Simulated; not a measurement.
# BF3 (boron trifluoride): B2PLYP/STO-3G

What is the vertical electron affinity of BF3 (boron trifluoride) at B2PLYP/STO-3G? 

Program for the calculation: unnamed code.

35 further runs of the same task are left out: 2 that didn't finish, 33 set aside as unsound or not needed.

**Experimental background.**

Boron trifluoride is a planar molecule of $D_{3h}$ symmetry. A compiled B–F distance, obtained from electron diffraction and infrared data, is $1.313$ Å [8].

Compiled vibrational fundamentals for the isotopologue $^{10}$BF$_3$ are $888\ \mathrm{cm^{-1}}$ for $\nu_1$ ($A_1'$), $718\ \mathrm{cm^{-1}}$ for $\nu_2$ ($A_2''$), $1505\ \mathrm{cm^{-1}}$ for $\nu_3$ ($E'$) and $482\ \mathrm{cm^{-1}}$ for $\nu_4$ ($E'$) [6]. In absolute terms the boron mass matters most for $\nu_3$, which lies some $50\ \mathrm{cm^{-1}}$ lower in the more abundant $^{11}$BF$_3$, whereas $\nu_1$ leaves the boron atom at rest and is almost unaffected. Compared with a static calculation, vibrational averaging lengthens the bond by a few thousandths of an ångström, and anharmonicity places the fundamentals about 1–2 % below the harmonic wavenumbers.

The compiled enthalpy of formation of the gas from the elements is $-271.082\ \mathrm{kcal\,mol^{-1}}$ at 0 K [1] and $-1135.95 \pm 0.8\ \mathrm{kJ\,mol^{-1}}$ at 298.15 K [2]. The standard molar entropy of the gas at 298.15 K is given as $254.12\ \mathrm{J\,mol^{-1}\,K^{-1}}$ [5].

Compiled ionisation energies from ultraviolet photoelectron spectroscopy cover four bands. The first, assigned to $1a_2'$, has an adiabatic energy of $15.57 \pm 0.02$ eV and a vertical energy of $15.95 \pm 0.02$ eV [4]. In the same order, the values are $16.30 \pm 0.01$ and $16.67 \pm 0.01$ eV for $1e''$, $16.92 \pm 0.01$ and $17.14 \pm 0.01$ eV for $3e'$, and $18.98 \pm 0.01$ and $19.13 \pm 0.02$ eV for $1a_2''$ [4]. The assignment of the first three bands is disputed: another study gives them to $3e'$, $1a_2'$ and $1e''$, in that order [4]. The gap between adiabatic and vertical energies narrows from $0.38$ eV in the first band to $0.15$ eV in the last.

Vacuum-ultraviolet absorption was measured with synchrotron radiation on gas enriched in $^{10}$B, at pressures up to 101 kPa; the uncertainty of $\pm 0.25$ nm on each peak reflects the spectrometer resolution [3]. The absorption in this range is very weak. Peaks occur at $137.88$, $139.41$ and $140.76$ nm in one band, and at $154.56$, $157.37$ and $159.95$ nm in a second [3]. A third band has peaks at $193.97$, $195.59$, $197.04$, $198.62$, $200.16$, $201.70$ and $203.37$ nm, tentatively read as a vibrational series of a transition that changes the molecular symmetry [3]. Neighbouring peaks in this band are about $0.05$ eV apart; if the reading is right, they mark vibronic levels, and no single one gives the vertical excitation energy. At shorter wavelengths, earlier work quoted in the same paper found its longest-wavelength distinctive feature at 95 nm, with a peak cross section of 45 Mb [3].

The compiled average dipole polarizability of the ground state is $3.31 \times 10^{-24}\ \mathrm{cm^3}$ [7]. This is well above the usual electronic polarizability, about $2.4 \times 10^{-24}\ \mathrm{cm^3}$, and is unsuited to comparison with a purely electronic result.

Compiled nuclear magnetic resonance data give a $^{19}$F shift of $-131$ ppm relative to CFCl$_3$, a $^{11}$B shift of $10$ ppm relative to Et$_2$O·BF$_3$, and a one-bond $^{11}$B–$^{19}$F coupling of $15$ Hz [9].

Sources

[1] a printed reference work, on thermochemical data of barium, beryllium, bismuth, boron compounds
[2] a printed reference work, on standard thermochemical values of elements and compounds
[3] "High-resolution, vacuum-ultraviolet absorption spectrum of boron trifluoride" (2014, arXiv:1410.4737)
[4] a printed reference work, on ultraviolet photoelectron ionization energies of small molecules
[5] a printed reference work, on thermodynamic functions of common elements and compounds
[6] a printed reference work, on vibrational frequencies of planar XY3 molecules and ions
[7] a printed reference work, on average electric dipole polarizabilities of molecules
[8] a printed reference work, on gas-phase structures of small inorganic molecules
[9] a printed reference work, on NMR chemical shifts and coupling constants of heteronuclei

The runs below aren't set against these values.

## Step 1: The molecule

BF3: 4 atoms, total charge 0, spin state singlet. As SMILES, `FB(F)F`. The coordinates come from a GFN2-xTB relaxation.

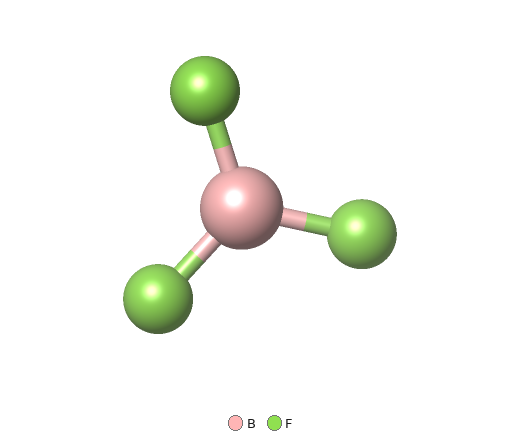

The structure, seen from a chosen angle (boron pink, fluorine green).

## Step 2: The energy at B2PLYP/STO-3G

Input file input.yaml:

```yaml
crystal:
  periodic: [false, false, false]
  atoms:
    - {symbol: B, position_ang: [0.000110, 0.000040, -0.000210]}
    - {symbol: F, position_ang: [1.300290, -0.027650, 0.013460]}
    - {symbol: F, position_ang: [-0.626240, 1.139760, -0.017260]}
    - {symbol: F, position_ang: [-0.674160, -1.112140, 0.004010]}
basis:
  gaussian:
    orbitals: STO-3G
hamiltonian:
  xc: {name: B2PLYP}
correlation:
  frozen_orbitals: {B: 1, F: 1}
accuracy: high
```

On the command line:

```sh
$ dft run input.yaml --threads 1 --pin off --max-ram 2610MiB --events-out events.jsonl --progress --plain --runs-dir runs
```

Output:

```text
Warning: RAYON_NUM_THREADS=1 ignored (pool sized by the plan → 1); use --threads N
Functional definition: B2PLYP
  name "B2PLYP"
  parameter a = 0.53
  parameter c = 0.27
  exchange = (1 - a)*b88_x + a*exact_x
  correlation = (1 - c)*lyp_c + c*(mp2_os + mp2_ss)
366 factors; integrals over basis functions are off by at most 3.2e-8 eV
mean field evaluation 1: about -8691.7510 eV, gradient 2.4e1 eV
mean field evaluation 2: about -8691.7757 eV, gradient 2.4e1 eV
mean field evaluation 4: about -8693.7764 eV, gradient 3.9e-1 eV
mean field evaluation 8: about -8693.7759 eV, gradient 6.7e-4 eV
mean field evaluation 16: about -8693.7759 eV, gradient 6.8e-8 eV
mean field -8693.77590478 eV, -319.4903716477 hartree, gradient 6.8e-8 eV, S^2 0.000000; 0 other end points of the search recorded, 0 dependent functions left out
4 core orbitals not correlated: weight in the atoms' cores, before any rotation towards them, 1.000 or more for the frozen orbitals, at most 0.000 for the correlated occupied ones
reference -8693.77591637 eV, -319.4903720736 hartree; 12, 12 occupied and 4, 4 virtual orbitals, 366 factors
second order -3.78973333 eV of doubles, -0.00000000 eV of singles
Total energy: -8694.79914437 eV, -319.5279750090 hartree
```

Wall time 1.6 s (1 thread of Arm Neoverse V1, shared host); peak memory 0.095 GiB.

## Step 3: The doublet anion, same level

Input file job.yaml:

```yaml
basis:
  gaussian: {orbitals: STO-3G}
crystal:
  periodic: [false, false, false]
  atoms:
    - {symbol: B, position_ang: [0.000110, 0.000040, -0.000210]}
    - {symbol: F, position_ang: [1.300290, -0.027650, 0.013460]}
    - {symbol: F, position_ang: [-0.626240, 1.139760, -0.017260]}
    - {symbol: F, position_ang: [-0.674160, -1.112140, 0.004010]}
total_charge: -1
magnetization: {spin_polarized: true, initial_magnetization: 1}
hamiltonian: {xc: {name: B2PLYP}}
correlation: {frozen_orbitals: {B: 1, F: 1}}
accuracy: high
```

On the command line:

```sh
$ dft run job.yaml --threads 1 --pin off --max-ram 2610MiB --events-out events.jsonl --progress --plain --runs-dir runs
```

Output (excerpt; [...] marks lines left out):

```text
Warning: RAYON_NUM_THREADS=1 ignored (pool sized by the plan → 1); use --threads N
[... 2 set-up lines as earlier in the session ...]
[...]
366 factors; integrals over basis functions are off by at most 3.2e-8 eV
[...]
mean field -8684.62477485 eV, -319.1540738257 hartree, gradient 1.5e-8 eV, S^2 0.752094; 0 other end points of the search recorded, 0 dependent functions left out
4 core orbitals not correlated: weight in the atoms' cores, before any rotation towards them, 1.000 or more for the frozen orbitals, at most 0.000 for the correlated occupied ones
reference -8684.62478679 eV, -319.1540742644 hartree; 13, 12 occupied and 3, 4 virtual orbitals, 366 factors
second order -2.16591714 eV of doubles, -0.00000000 eV of singles
Total energy: -8685.20958442 eV, -319.1755651809 hartree
```

It took 2 s on 1 thread of Arm Neoverse V1, shared host; peak memory 0.13 GiB.

## Step 4: Outcome

Level: B2PLYP/STO-3G, 4 core orbitals frozen.

```
                                         quantity          value
                        singlet BF3: total energy  -319.52798 Eh
                      doublet anion: total energy  -319.17557 Eh
                              doublet anion: ⟨S²⟩          0.752
vertical electron affinity (to the doublet anion)      -9.590 eV
```

In words: The anion lies 9.59 eV (925 kJ/mol) above the neutral: the electron isn't bound at this level, and such a value depends on the basis. Without diffuse functions anions come out too high. In a minimal basis such a difference can be off by several eV, whatever the method.
